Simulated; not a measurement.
# One shape, several levels: BH (SMILES [BH])

Wanted: a comparison of 6 runs (UHF/def2-TZVP, BHLYP/3-21G, CAM-B3LYP/3-21G, PBE0/def2-TZVP, RPA@PBE/3-21G, RPA@PBE/def2-TZVP) of BH. 

The calculation is run with an electronic-structure code.

60 further runs of the same task are left out: 60 set aside as unsound or not needed.

**What is known from experiment.**

The sharpest test is rotational. For ¹¹BH in its ground state, X¹Σ⁺ (v=0), the J=1–0 transition lies at 708309.211 MHz with hyperfine structure removed, uncertain by 9 kHz [5]. It was measured by millimetre-wave spectroscopy with fluorescence detection, in a supersonic beam made by photodissociating diborane in argon [5]. The frequency is close to 2B₀, not B₀ itself.

The same work gives ground-state ¹¹B constants: a quadrupole coupling eq₀Q of −6.43 ± 0.05 MHz and a nuclear spin-rotation constant of 0.410 ± 0.005 MHz [5]. Both test a calculation to about 1%.

Constants for the excited A¹Π (v=0) state come from fitting six components to the optical R(0) line [5] and are much coarser. The ¹¹B quadrupole couplings are eq₀Q = 30 ± 6 MHz and eq₂Q = −27 ± 6 MHz [5], good only for a rough comparison, and the sign and size of eq₂Q depend on the convention used to define it. The nuclear spin–electron orbital constants are 108 ± 11 MHz for ¹¹B and 36 ± 5 MHz for ¹H [5].

Reference works give a bond length of 1.232 Å [4] or 1.233 Å [6], and a harmonic frequency ωₑ of 2366.9 cm⁻¹ [4]. The latter compares directly with a computed harmonic frequency, not with an observed fundamental.

The compiled thermochemistry is looser. The standard enthalpy of formation of the gas is given as 443 ± 8 kJ/mol [1]; an older figure is 449.61 kJ/mol at 298 K [2, 3], with 446.4 kJ/mol at 0 K [3]. The older 298 K figure falls within the uncertainty of the first, so these values cannot separate methods that differ by a few kJ/mol.

The compiled bond enthalpy at 298 K is 79 ± 1 kcal/mol [7], and the atomization energy is 79.1 kcal/mol [8]. Both are old and appear low, since later work gives about 82 kcal/mol.

Zero-point motion, absent from a static calculation, lowers the dissociation energy by roughly 3 kcal/mol and the rotational frequency by roughly 2%.

Sources

[1] a printed reference work, on thermochemical and electrochemical data tables
[2] a printed reference work, on thermochemical data of aluminium and boron compounds
[3] a printed reference work, on gas-phase heats of formation of small molecules
[4] a printed reference work, on ab initio calculations of small molecule properties
[5] "Vibrational branching ratios and hyperfine structure of $^{11}$BH and its suitability for laser cooling" (2014, arXiv:1404.6174)
[6] a printed reference work, on bond force constants and lengths of diatomic molecules
[7] a printed reference work, on ionic radii and diatomic bond strengths tables
[8] a printed reference work, on bond energies and atomization of binary compounds

The runs below aren't set against these values.

## (1) Starting point

BH: 2 atoms, total charge 0, spin state singlet. As SMILES, `[BH]`. The H2–B1 distance was set to 1.849 Å, away from the relaxed value.

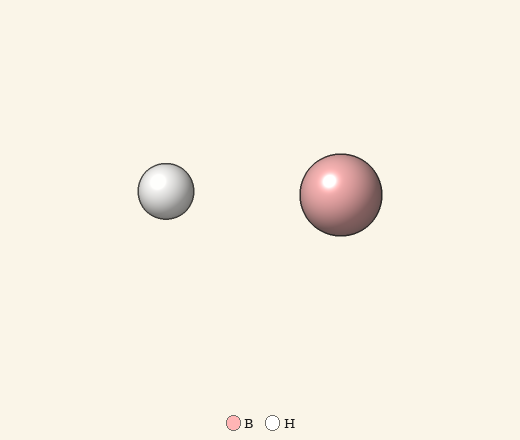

The structure, seen from a chosen angle (boron pink, hydrogen white).

## (2) The energy at UHF/def2-TZVP (run 1)

run.yaml

```yaml
crystal:
  periodic: [false, false, false]
  atoms:
    - {symbol: B, position_ang: [0.000000, 0.000000, -0.616200]}
    - {symbol: H, position_ang: [0.000000, 0.000000, 1.232400]}
basis:
  gaussian: {orbitals: def2-TZVP}
magnetization: {spin_polarized: true}
accuracy: high
hamiltonian: {xc: hf}
```

The run is started by

```sh
$ dft run run.yaml --threads 1 --pin off --max-ram 2610MiB --events-out events.jsonl --progress --plain --runs-dir runs
```

Log:

```text
Warning: RAYON_NUM_THREADS=1 ignored (pool sized by the plan → 1); use --threads N
Functional definition: HF
  name "HF"
  exchange = exact_x
  correlation = 0
483 factors; integrals over basis functions are off by at most 3.1e-9 eV
mean field evaluation 1: about -681.2905 eV, gradient 6.7e0 eV
mean field evaluation 2: about -681.2905 eV, gradient 6.7e0 eV
mean field evaluation 4: about -682.0967 eV, gradient 8.3e-1 eV
mean field evaluation 8: about -682.1108 eV, gradient 5.0e-4 eV
mean field evaluation 16: about -682.1602 eV, gradient 4.9e-1 eV
mean field evaluation 32: about -682.1786 eV, gradient 9.2e-3 eV
mean field evaluation 64: about -681.9028 eV, gradient 1.9e0 eV
mean field evaluation 96: about -678.2269 eV, gradient 7.6e0 eV
mean field evaluation 128: about -682.1108 eV, gradient 6.1e-9 eV
mean field -682.17858775 eV, -25.0696007024 hartree, gradient 1.6e-8 eV, S^2 0.332859; 5 other end points of the search recorded, 0 dependent functions left out
reference -682.17858775 eV, -25.0696007024 hartree; 3, 3 occupied and 34, 34 virtual orbitals, 483 factors
Total energy: -682.17858775 eV, -25.0696007024 hartree
```

Wall time 0.3 s (1 thread of Arm Neoverse V1, shared host).

## (3) A single-point energy at BHLYP/3-21G (run 2)

in.yaml

```yaml
crystal:
  periodic: [false, false, false]
  atoms:
    - {symbol: B, position_ang: [0.000000, 0.000000, -0.616200]}
    - {symbol: H, position_ang: [0.000000, 0.000000, 1.232400]}
basis:
  gaussian:
    orbitals: 3-21G.json
hamiltonian:
  xc: {name: BHLYP}
accuracy: high
```

The basis set 3-21G is read from a file made from the Basis Set Exchange's data (not shown).

The run is started by

```sh
$ dft run in.yaml --threads 1 --pin off --max-ram 2610MiB --events-out events.jsonl --progress --plain --runs-dir runs
```

Log:

```text
Warning: RAYON_NUM_THREADS=1 ignored (pool sized by the plan → 1); use --threads N
Functional definition: BHLYP
  name "BHLYP"
  parameter a = 0.5
  exchange = (1 - a)*b88_x + a*exact_x
  correlation = lyp_c
210 factors; integrals over basis functions are off by at most 2.4e-9 eV
mean field evaluation 1: about -681.7297 eV, gradient 9.0e0 eV
mean field evaluation 2: about -682.0938 eV, gradient 6.5e0 eV
mean field evaluation 4: about -682.3176 eV, gradient 3.6e-1 eV
mean field evaluation 8: about -682.3169 eV, gradient 2.2e-3 eV
mean field -682.31685007 eV, -25.0746817491 hartree, gradient 8.6e-8 eV, S^2 0.000000; 0 other end points of the search recorded, 0 dependent functions left out
reference -682.31686661 eV, -25.0746823568 hartree; 3, 3 occupied and 8, 8 virtual orbitals, 210 factors
Total energy: -682.31686661 eV, -25.0746823568 hartree
```

It took 0.24 s on 1 thread of Arm Neoverse V1, shared host.

Run 3 isn't shown in full; the table further down has it.

## (4) The energy at PBE0/def2-TZVP (run 4)

molecule.yaml

```yaml
basis:
  gaussian:
    orbitals: def2-TZVP
crystal:
  periodic: [false, false, false]
  atoms:
    - {symbol: B, position_ang: [0.000000, 0.000000, -0.616200]}
    - {symbol: H, position_ang: [0.000000, 0.000000, 1.232400]}
hamiltonian:
  xc: pbe0
accuracy: high
```

The run is started by

```sh
$ dft run molecule.yaml --threads 1 --pin off --max-ram 2610MiB --events-out events.jsonl --progress --plain --runs-dir runs
```

Log:

```text
Warning: RAYON_NUM_THREADS=1 ignored (pool sized by the plan → 1); use --threads N
Functional definition: PBE0
  name "PBE0"
  parameter a = 0.25
  parameter kappa = 0.804
  parameter beta = 0.06672455060314922
  exchange = (1 - a)*pbe_x(kappa = kappa, mu = beta*pi^2/3) + a*exact_x
  correlation = pbe_c(beta = beta)
483 factors; integrals over basis functions are off by at most 3.1e-9 eV
mean field evaluation 1: about -685.0943 eV, gradient 9.0e0 eV
mean field evaluation 2: about -685.0425 eV, gradient 9.7e0 eV
mean field evaluation 4: about -685.5862 eV, gradient 5.9e-1 eV
mean field evaluation 8: about -685.5857 eV, gradient 1.3e-2 eV
mean field evaluation 16: about -685.5857 eV, gradient 3.1e-9 eV
mean field -685.58567122 eV, -25.1948087105 hartree, gradient 3.4e-9 eV, S^2 0.000000; 0 other end points of the search recorded, 0 dependent functions left out
reference -685.58567315 eV, -25.1948087815 hartree; 3, 3 occupied and 34, 34 virtual orbitals, 483 factors
Total energy: -685.58567315 eV, -25.1948087815 hartree
```

It took 0.5 s on 1 thread of Arm Neoverse V1, shared host.

Run 5 isn't shown in full; the table further down has it.

## (5) The energy at RPA@PBE/def2-TZVP (run 6)

in.yaml

```yaml
crystal:
  periodic: [false, false, false]
  atoms:
    - symbol: B
      position_ang: [0.000000, 0.000000, -0.616200]
    - symbol: H
      position_ang: [0.000000, 0.000000, 1.232400]
basis:
  gaussian: {orbitals: def2-TZVP}
hamiltonian: {xc: pbe}
correlation: {method: rpa, frozen_orbitals: {B: 1, H: 0}}
accuracy: high
```

The run is started by

```sh
$ dft run in.yaml --threads 1 --pin off --max-ram 2610MiB --events-out events.jsonl --progress --plain --runs-dir runs
```

Log:

```text
Warning: RAYON_NUM_THREADS=1 ignored (pool sized by the plan → 1); use --threads N
Functional definition: PBE
  name "PBE"
[... 2 set-up lines as earlier in the session ...]
  exchange = pbe_x(kappa = kappa, mu = beta*pi^2/3)
[... 1 set-up line as earlier in the session ...]
483 factors; integrals over basis functions are off by at most 3.1e-9 eV
mean field evaluation 1: about -685.0805 eV, gradient 9.0e0 eV
mean field evaluation 2: about -685.0781 eV, gradient 9.0e0 eV
mean field evaluation 4: about -685.4646 eV, gradient 2.6e0 eV
mean field evaluation 8: about -685.5026 eV, gradient 2.7e-2 eV
mean field evaluation 16: about -685.5026 eV, gradient 5.4e-8 eV
mean field -685.50262798 eV, -25.1917569278 hartree, gradient 3.7e-8 eV, S^2 0.000000; 0 other end points of the search recorded, 0 dependent functions left out
1 core orbitals not correlated: weight in the atoms' cores, before any rotation towards them, 1.000 or more for the frozen orbitals, at most 0.000 for the correlated occupied ones
reference -681.89192453 eV, -25.0590660235 hartree; 2, 2 occupied and 34, 34 virtual orbitals, 483 factors
Total energy: -686.92240383 eV, -25.2439327280 hartree
```

It took 0.7 s on 1 thread of Arm Neoverse V1, shared host.

## (6) All runs side by side

```csv
run,level,frozen core orbitals,energy (Eh),wall time
1,UHF/def2-TZVP,–,-25.069601,0.3 s
2,BHLYP/3-21G,–,-25.074682,0.24 s
3,CAM-B3LYP/3-21G,–,-25.064883,0.34 s
4,PBE0/def2-TZVP,–,-25.194809,0.5 s
5,RPA@PBE/3-21G,1,-25.039966,0.46 s
6,RPA@PBE/def2-TZVP,1,-25.243933,0.7 s
```

## (7) Summary of results

```
                               quantity         value
                    run 6: total energy  -25.24393 Eh
run 6: RPA correlation energy (valence)    -184.9 mEh
```

What this shows: Totals of different functionals can't be ranked against each other. Spin contamination of the reference: run 1 ⟨S²⟩ = 0.33. All runs together took 2.5 s, the longest 0.7 s.
